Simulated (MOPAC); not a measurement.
**C5H5N (pyridine) at PM6 (COSMO dmso)**

What is the vertical singlet–triplet gap of C5H5N (pyridine) at PM6 (COSMO dmso)? 

Program for the calculation: MOPAC 23.2.5.

5 further runs of the same task are left out: 1 that didn't finish, 4 set aside as unsound or not needed.

**Experimental background.**

Pyridine, C₅H₅N: measured properties of the free molecule

Energy-resolved positron annihilation on the gas gives a positron-molecule binding energy of 186 ± 5 meV [1]. It is read from the downshift of the C–H stretch resonance, which appears as a single prominent, well-resolved peak near 0.19 eV, with a broad, fairly flat region of enhanced annihilation below it [1].

The other values are compiled ones from reference works and serve as general checks rather than fine tests.

For removal of an electron, the first ionization energy is listed as 9.26 eV [4] and 9.30 eV [5]. Both lie close to the adiabatic threshold, so they are best compared with the energy difference between the relaxed cation and the relaxed neutral molecule; a vertical ionization energy is higher by a few tenths of an eV. For electron attachment, the vertical affinity is −0.60 eV [5]: the anion is a short-lived resonance that lies above the neutral molecule and a free electron, not a bound state.

Among electric properties, the dipole moment is given as 2.19 D in two reference works [2, 3], and the positron study quotes the same figure [1]. The mean polarisability is 9.5 Å³ at 298 K in one compilation [2]; another gives 9.20 Å³ [6], an older electronic value that probably comes from solution data.

Nuclear quadrupole coupling probes the electric field gradient at nitrogen. The largest principal component of the ¹⁴N coupling, eQq/h, is −4.88 ± 0.04 MHz, with an asymmetry parameter of 0.405 ± 0.005 in magnitude [8]. These are older gas-phase values; later microwave work gives a coupling slightly larger in magnitude.

Structural data give a ring C–N bond length of 1.33 Å and a C–N–C angle of 117° [7]. Both are rounded, and the bond length is slightly short against microwave structures, so it should not be used to test differences of about 0.01 Å.

Sources

[1] "Positron annihilation and binding in aromatic and other ring molecules" (2023, arXiv:2312.02779)
[2] a printed reference work, on solvent effects in anion coordination chemistry
[3] a printed reference work, on electric dipole moments of organic molecules
[4] a printed reference work, on atmospheric pressure photoionization in mass spectrometry
[5] a printed reference work, on absolute electronegativity and hardness of atoms and ligands
[6] a printed reference work, on dielectric and polar properties of organic molecules
[7] a printed reference work, on structures of covalent nitrogen compounds and metal amides
[8] a printed reference work, on nuclear quadrupole coupling constants of molecules

The runs below aren't set against these values.

### 1 Starting point

C5H5N has 11 atoms, charge 0, and is taken as a singlet. As SMILES, `c1ccncc1`. The coordinates come from a GFN2-xTB relaxation.

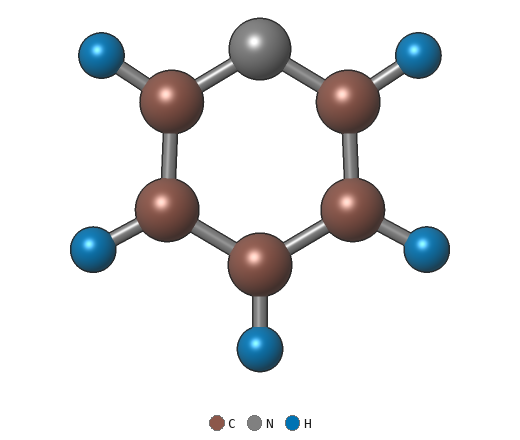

The structure, seen from a chosen angle (carbon brown, nitrogen grey, hydrogen blue).

### 2 The charge distribution at PM6 (COSMO dmso)

The input, c5h5n.mop:

```
PM6 SINGLET 1SCF PL DENSITY EPS=46.8 AUX(PRECISION=9) THREADS=1
C5H5N, PM6
c1ccncc1
C     0.000000  0    0.000000  0    0.000000  0   0   0   0
C     1.385689  1    0.000000  0    0.000000  0   1   0   0
C     1.387196  1  118.205860  1    0.000000  0   2   1   0
N     1.321376  1  123.406590  1   -0.000050  1   3   2   1
C     1.321612  1  118.077440  1   -0.002990  1   4   3   2
C     1.385722  1  118.698540  1    0.007550  1   1   2   3
H     1.081001  1  120.632220  1 -179.980950  1   1   2   3
H     1.079114  1  121.132500  1    0.004350  1   2   1   7
H     1.082496  1  115.507830  1 -179.943530  1   3   4   5
H     1.082414  1  115.537430  1 -179.975960  1   5   4   3
H     1.079194  1  121.111850  1   -0.042340  1   6   1   7
```

Started as:

```console
$ mopac c5h5n.mop
```

c5h5n.out:

```text
MOPAC v23.2.5
PM6 CALCULATION RESULTS
[...]
           Empirical Formula: C5 H5 N  =    11 atoms
      MOLECULAR POINT GROUP   :   C2v
[...]
     SCF FIELD WAS ACHIEVED
[...]
          FINAL HEAT OF FORMATION =         32.13531 KCAL/MOL =     134.45413 KJ/MOL
          VAN DER WAALS AREA      =        114.31 SQUARE ANGSTROMS
          DIELECTRIC ENERGY       =         -0.26709 EV
          COSMO AREA              =        114.31 SQUARE ANGSTROMS
          COSMO VOLUME            =        102.11 CUBIC ANGSTROMS
          IONIZATION POTENTIAL    =         10.304403 EV
          HOMO LUMO ENERGIES (EV) =        -10.304 -0.212
          NO. OF FILLED LEVELS    =         15
          MOLECULAR WEIGHT        =         79.1012         POINT GROUP:  C2v
[...]
                             CARTESIAN COORDINATES
   1    C        0.000000000     0.000000000     0.000000000
   2    C        1.385689000     0.000000000     0.000000000
   3    C        2.041334564     1.222473573     0.000000000
   4    N        1.413108735     2.384956622    -0.000000963
   5    C        0.091516094     2.377803512    -0.000062828
   6    C       -0.665425292     1.215497682    -0.000160169
   7    H       -0.550797434    -0.930153349     0.000309262
   8    H        1.943611385    -0.923693446     0.000236986
   9    H        3.122463127     1.276857313     0.001014693
  10    H       -0.380392545     3.351929857    -0.000470876
  11    H       -1.743662011     1.260940114    -0.000663418
           Empirical Formula: C5 H5 N  =    11 atoms
[...]
              NET ATOMIC CHARGES AND DIPOLE CONTRIBUTIONS
  ATOM NO.   TYPE          CHARGE      No. of ELECS.   s-Pop       p-Pop
    1          C          -0.045292        4.0453     1.10580     2.93949
    2          C          -0.251807        4.2518     1.11184     3.13997
    3          C           0.022994        3.9770     1.10224     2.87477
    4          N          -0.371311        5.3713     1.68743     3.68389
    5          C           0.022796        3.9772     1.10228     2.87492
    6          C          -0.251839        4.2518     1.11182     3.14002
    7          H           0.164397        0.8356     0.83560
    8          H           0.181254        0.8187     0.81875
    9          H           0.173684        0.8263     0.82632
   10          H           0.173847        0.8262     0.82615
   11          H           0.181278        0.8187     0.81872
 DIPOLE           X         Y         Z       TOTAL
 POINT-CHG.    -1.130    -1.905     0.001     2.215
 HYBRID        -0.441    -0.744    -0.000     0.865
 SUM           -1.570    -2.649     0.000     3.079
[...]
 * JOB ENDED NORMALLY *
[...]
```

Wall time 0.04 s (1 thread of Arm Neoverse N1, shared host).

Atomic charges (e):

```
atom  program's own
  C1         -0.045
  C2         -0.252
  C3         +0.023
  N4         -0.371
  C5         +0.023
  C6         -0.252
  H7         +0.164
  H8         +0.181
  H9         +0.174
 H10         +0.174
 H11         +0.181
```

### 3 The triplet, same level

The input, run.mop:

```
PM6 DENSITY PL TRIPLET UHF EPS=46.8 1SCF AUX(PRECISION=6) THREADS=1
PM6 properties

C     0.000000  0    0.000000  0    0.000000  0   0   0   0
C     1.385689  1    0.000000  0    0.000000  0   1   0   0
C     1.387196  1  118.205860  1    0.000000  0   2   1   0
N     1.321376  1  123.406590  1   -0.000050  1   3   2   1
C     1.321612  1  118.077440  1   -0.002990  1   4   3   2
C     1.385722  1  118.698540  1    0.007550  1   1   2   3
H     1.081001  1  120.632220  1 -179.980950  1   1   2   3
H     1.079114  1  121.132500  1    0.004350  1   2   1   7
H     1.082496  1  115.507830  1 -179.943530  1   3   4   5
H     1.082414  1  115.537430  1 -179.975960  1   5   4   3
H     1.079194  1  121.111850  1   -0.042340  1   6   1   7
```

Started as:

```console
$ mopac run.mop
```

run.out, cut to the lines that bear on the results:

```text
MOPAC v23.2.5
PM6 CALCULATION RESULTS
[...]
           Empirical Formula: C5 H5 N  =    11 atoms
      MOLECULAR POINT GROUP   :   C2v
[...]
     SCF FIELD WAS ACHIEVED
[...]
          FINAL HEAT OF FORMATION =         89.46727 KCAL/MOL =     374.33104 KJ/MOL
          VAN DER WAALS AREA      =        114.31 SQUARE ANGSTROMS
          DIELECTRIC ENERGY       =         -0.24601 EV
          COSMO AREA              =        114.31 SQUARE ANGSTROMS
          COSMO VOLUME            =        102.11 CUBIC ANGSTROMS
          IONIZATION POTENTIAL    =          7.830332 EV
          ALPHA SOMO LUMO (EV)    =         -7.830  0.220
          BETA  SOMO LUMO (EV)    =        -10.630 -2.693
          NO. OF ALPHA ELECTRONS  =         16
          NO. OF BETA  ELECTRONS  =         14
          MOLECULAR WEIGHT        =         79.1012         POINT GROUP:  C2v
[...]
                             CARTESIAN COORDINATES
   1    C        0.000000000     0.000000000     0.000000000
   2    C        1.385689000     0.000000000     0.000000000
[...]
              NET ATOMIC CHARGES AND DIPOLE CONTRIBUTIONS
  ATOM NO.   TYPE          CHARGE      No. of ELECS.   s-Pop       p-Pop
    1          C          -0.084339        4.0843     1.10431     2.98003
    2          C          -0.223395        4.2234     1.11243     3.11096
    3          C          -0.008166        4.0082     1.10267     2.90550
    4          N          -0.327866        5.3279     1.68445     3.64342
    5          C          -0.008655        4.0087     1.10268     2.90597
    6          C          -0.223337        4.2233     1.11241     3.11093
    7          H           0.165708        0.8343     0.83429
    8          H           0.178788        0.8212     0.82121
    9          H           0.176155        0.8238     0.82385
   10          H           0.176310        0.8237     0.82369
   11          H           0.178796        0.8212     0.82120
 DIPOLE           X         Y         Z       TOTAL
 POINT-CHG.    -1.029    -1.738     0.001     2.020
 HYBRID        -0.437    -0.737    -0.000     0.857
 SUM           -1.466    -2.476     0.000     2.877
[...]
                    (S**2)  =    2.191346
[...]
 * JOB ENDED NORMALLY *
[...]
```

Wall time 0.06 s (1 thread of Arm Neoverse N1, shared host).

Atomic charges (e):

```
atom  program's own
  C1         -0.084
  C2         -0.223
  C3         -0.008
  N4         -0.328
  C5         -0.009
  C6         -0.223
  H7         +0.166
  H8         +0.179
  H9         +0.176
 H10         +0.176
 H11         +0.179
```

### 4 What came out

At PM6 (COSMO dmso):

| quantity | value |
| --- | --- |
| singlet: dipole moment | 3.08 D |
| singlet: HOMO energy | -10.30 eV |
| singlet: LUMO energy | -0.21 eV |
| singlet: HOMO–LUMO gap | 10.09 eV |
| singlet: heat of formation | 32.1 kcal/mol |
| triplet: dipole moment | 2.88 D |
| triplet: HOMO energy (over α and β) | -7.83 eV |
| triplet: LUMO energy (over α and β) | -2.69 eV |
| triplet: heat of formation | 89.5 kcal/mol |
| triplet: ⟨S²⟩ | 2.191 |
| vertical energy of the triplet above the singlet | 2.486 eV |

**Reading.** At this shape the triplet lies 2.49 eV (240 kJ/mol) above the singlet. ⟨S²⟩ (triplet) is 2.19 where a pure triplet has 2.00: the reference is spin-contaminated.
